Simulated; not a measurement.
**AlN: elastic constants, part 1 of 2**

This session takes AlN and sets out to tighten the relaxation for response calculations and compute the elastic constants.

The COD entry's cell or inner coordinates are ideal or old and differ from later refinements, so a difference from it is no clean test against experiment.

Computed with an electronic-structure code (DFT r2SCAN, scalar-relativistic, plane waves, PAW, unless a step's input says otherwise).

1 further run of the same task is left out (set aside as unsound or not needed).

**Measured values to compare with.**

A printed reference work, monograph reports, for a bulk crystal of AlN: lattice constant a 3.11197 ± 0.00002 Å.

From “Self-assembly of well-separated AlN nanowires directly on sputtered metallic TiN films”, 2019, arxiv:1910.07391, for a bulk crystal of AlN: lattice constant c 4.9808 Å.

The results are compared with them further down.

## 1. The system as given

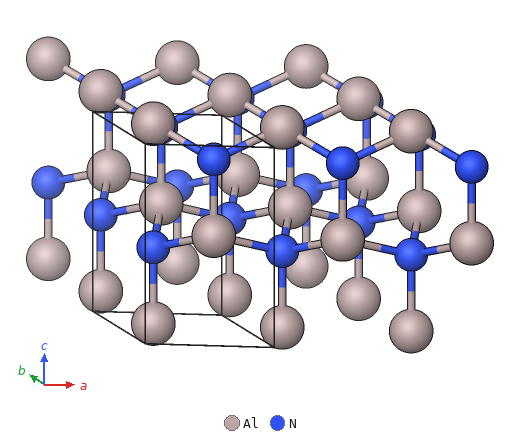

Start, viewed slightly off an axis; aluminium light grey, nitrogen blue. 3×3×1 cells are drawn. Atoms on the faces are drawn again on the opposite ones.

Structure file:

```xyz
4
Lattice="3.1067 0.0000 0.0000 -1.5534 2.6905 0.0000 0.0000 0.0000 4.9785" Properties=species:S:1:pos:R:3 pbc="T T T"
Al    0.0000    1.7937   -0.0040
Al    1.5534    0.8968    2.4852
N     0.0000    1.7937    1.8958
N     1.5534    0.8968    4.3850
```

It is the result of an earlier relaxation at this level (volume 10.40 Å³/atom; gap on the mesh: 4.88 eV).

## 2. A stricter relaxation

Response functions are second derivatives at a minimum, so forces and stress are first brought close to zero on the mesh and occupations that the response runs use.

Input file input.yaml:

```yaml
crystal:
  lattice:
    - [3.1067016793, 0.0, 0.0]
    - [-1.5533508396, 2.6904825762, 0.0]
    - [0.0, 0.0, 4.9784511854]
  atoms:
    - { symbol: Al, position: [0.3333333333, 0.6666666667, -0.0008032973] }
    - { symbol: Al, position: [0.6666666667, 0.3333333333, 0.4991967027] }
    - { symbol: "N", position: [0.3333333333, 0.6666666667, 0.3808032973] }
    - { symbol: "N", position: [0.6666666667, 0.3333333333, 0.8808032973] }
basis:
  ecutwfc: 500
kpoints:
  mp_grid: { grid: [9, 9, 6] }
hamiltonian:
  xc: r2scan
scf:
  occupations: { method: fixed }
output:
  forces: true
  stress: true
  eigenvalues: true
relax:
  adjacent_minimum: "off"
  f_tol: 0.001
  max_steps: 60
  cell: { stress_tol: 0.01 }
```

Run with:

```
$ dft run input.yaml --threads 2 --pin off --max-ram 5120MiB --backend cpu --events-out ev --progress --plain --runs-dir out
```

Standard output (excerpt; [...] marks lines left out):

```text
Warning: RAYON_NUM_THREADS=2 ignored (pool sized by the plan → 2); use --threads N
[...]
Pseudopotentials: kind: paw
Pseudopotential: Al, paw, valence charge 3, recommended cutoff 500 eV (meta_gga), Al.paw
Pseudopotential: N, paw, valence charge 5, recommended cutoff 500 eV (meta_gga), N.paw
Functional definition: r2SCAN
[...]
Crystal: 4 atoms, lattice volume = 41.613 Å³
Basis set: ecut = 500 eV, 1087 PW (Γ), exchange–correlation on 96×96×160 points (64 copies of the dense FFT grid, shifted against one another)
Bands: 12, of which v1, the nominal top of the filled ones, is band 8 counted from 1 (7 counted from 0)
Symmetry: 12 space group operations
Space group: P63mc (ITA 186), of the structure as read, at distance tolerance 3.5e-5 Å
k-points: 48 of 486 (time reversal used)
[...]
SCF iter   1: F=—  HF=-1856.828065 eV  |F-HF|=—  |Δ(HF+E_count)|=         —  Δρ=6.55e-3  dr2=1.75e-2  dr2_τ=3.14e-1  ethr=1.77e-3  ⟨swp⟩=5.0  Hψ=3216  notcnv=0  defer=94
[...]
relax step   1: F+E_penalty+E_count = -1856.97037025 eV  Δ(F+E_penalty+E_count) = +0.000e0 eV  max|allowed force component| = 5.466e-4 eV/Å  Δτ_max = 0.0000 Å  P = +0.007 GPa  Ω = 41.613 Å³  (7 SCF iters, dr2 threshold 1.00e-7 eV, accepted)
[...]
SCF converged after 4 iterations
Free energy (F): -1856.970370 eV
[...]
E sigma→0 (E₀):  -1856.970370 eV
Fermi energy:    6.928848 eV
[...]
--- Forces (eV/Å), atoms counted from 1 ---
  atom   1  Al     0.00000000     0.00000000    -0.00046613
  atom   2  Al    -0.00000000    -0.00000000    -0.00046613
  atom   3  N     -0.00000000     0.00000000     0.00032375
  atom   4  N      0.00000000    -0.00000000     0.00032375
[...]
--- Stress (GPa, compression-positive) ---
        0.002041      -0.000000      -0.000000
       -0.000000       0.002041      -0.000000
       -0.000000      -0.000000       0.006132
  P = ⅓ Tr σ = 0.0034 GPa (0.034 kbar)
--- Band table (eV; the first three rows and the last of 48) ---
  k-point 0: bands = ["-9.0530", "-6.9387", "0.8599", "6.0430", "6.0430", "6.7056", "6.7056", "6.9288", "11.8085", "14.4554", "18.5294", "18.9812"]
[...]
--- Relaxed structure (2 steps of the walk, 2 accepted, 2 SCFs on fresh bases) ---
  F+E_penalty+E_count = -1856.97037012 eV   max|allowed force component| = 3.949e-4 eV/Å   (the final SCF, on the basis selected at the relaxed cell)
  cell:  # Å, volume = 41.6132 Å³
    - [3.1067211448049856, -2.8867734512592155e-11, 1.7985705379404532e-36]
    - [-1.5533605723774928, 2.690499433889825, -8.992852689557534e-37]
    - [2.882187139623219e-36, 0.0, 4.978473854577491]
  atoms:
    - { symbol: Al, position: [0.33333333333333337, 0.6666666666666666, -0.0008045782981490948] }
    - { symbol: Al, position: [0.6666666666666665, 0.3333333333333333, 0.49919542170185094] }
    - { symbol: N, position: [0.33333333333333337, 0.6666666666666666, 0.3808045782981491] }
    - { symbol: N, position: [0.6666666666666665, 0.3333333333333333, 0.8808045782981491] }
```

Run time: 12 s. Hardware: 2 threads of Arm Neoverse V1, shared host; peak memory 0.43 GiB.

Step by step:

```
step  energy from step 1 (eV/cell)  largest force component (eV/Å)  pressure (GPa)  volume (Å³)
   1                        0.0000                          0.0005            0.01        41.61
   2                        0.0000                          0.0005            0.01        41.61
   3                        0.0000                          0.0004            0.00        41.61
   4                        0.0000                          0.0004            0.00        41.61
```

Step 1 is the start. Steps 2, 4 each repeat the geometry before them on a plane-wave basis chosen anew, so the energy can jump there without any move.

|  | before | after | change |
| --- | --- | --- | --- |
| a (Å) | 3.107 | 3.107 | 0.0 % |
| b (Å) | 3.107 | 3.107 | 0.0 % |
| c (Å) | 4.978 | 4.978 | 0.0 % |
| volume (Å³/atom) | 10.40 | 10.40 | 0.0 % |
| shortest distance (Å) | 1.888 | 1.888 | 0.0 % |
| space group (0.01 Å) | P6_3mc | P6_3mc | same |

The run keeps the 12 symmetry operations of the start, so it could not have lowered the symmetry.

(Continued in part 2 of 2.)
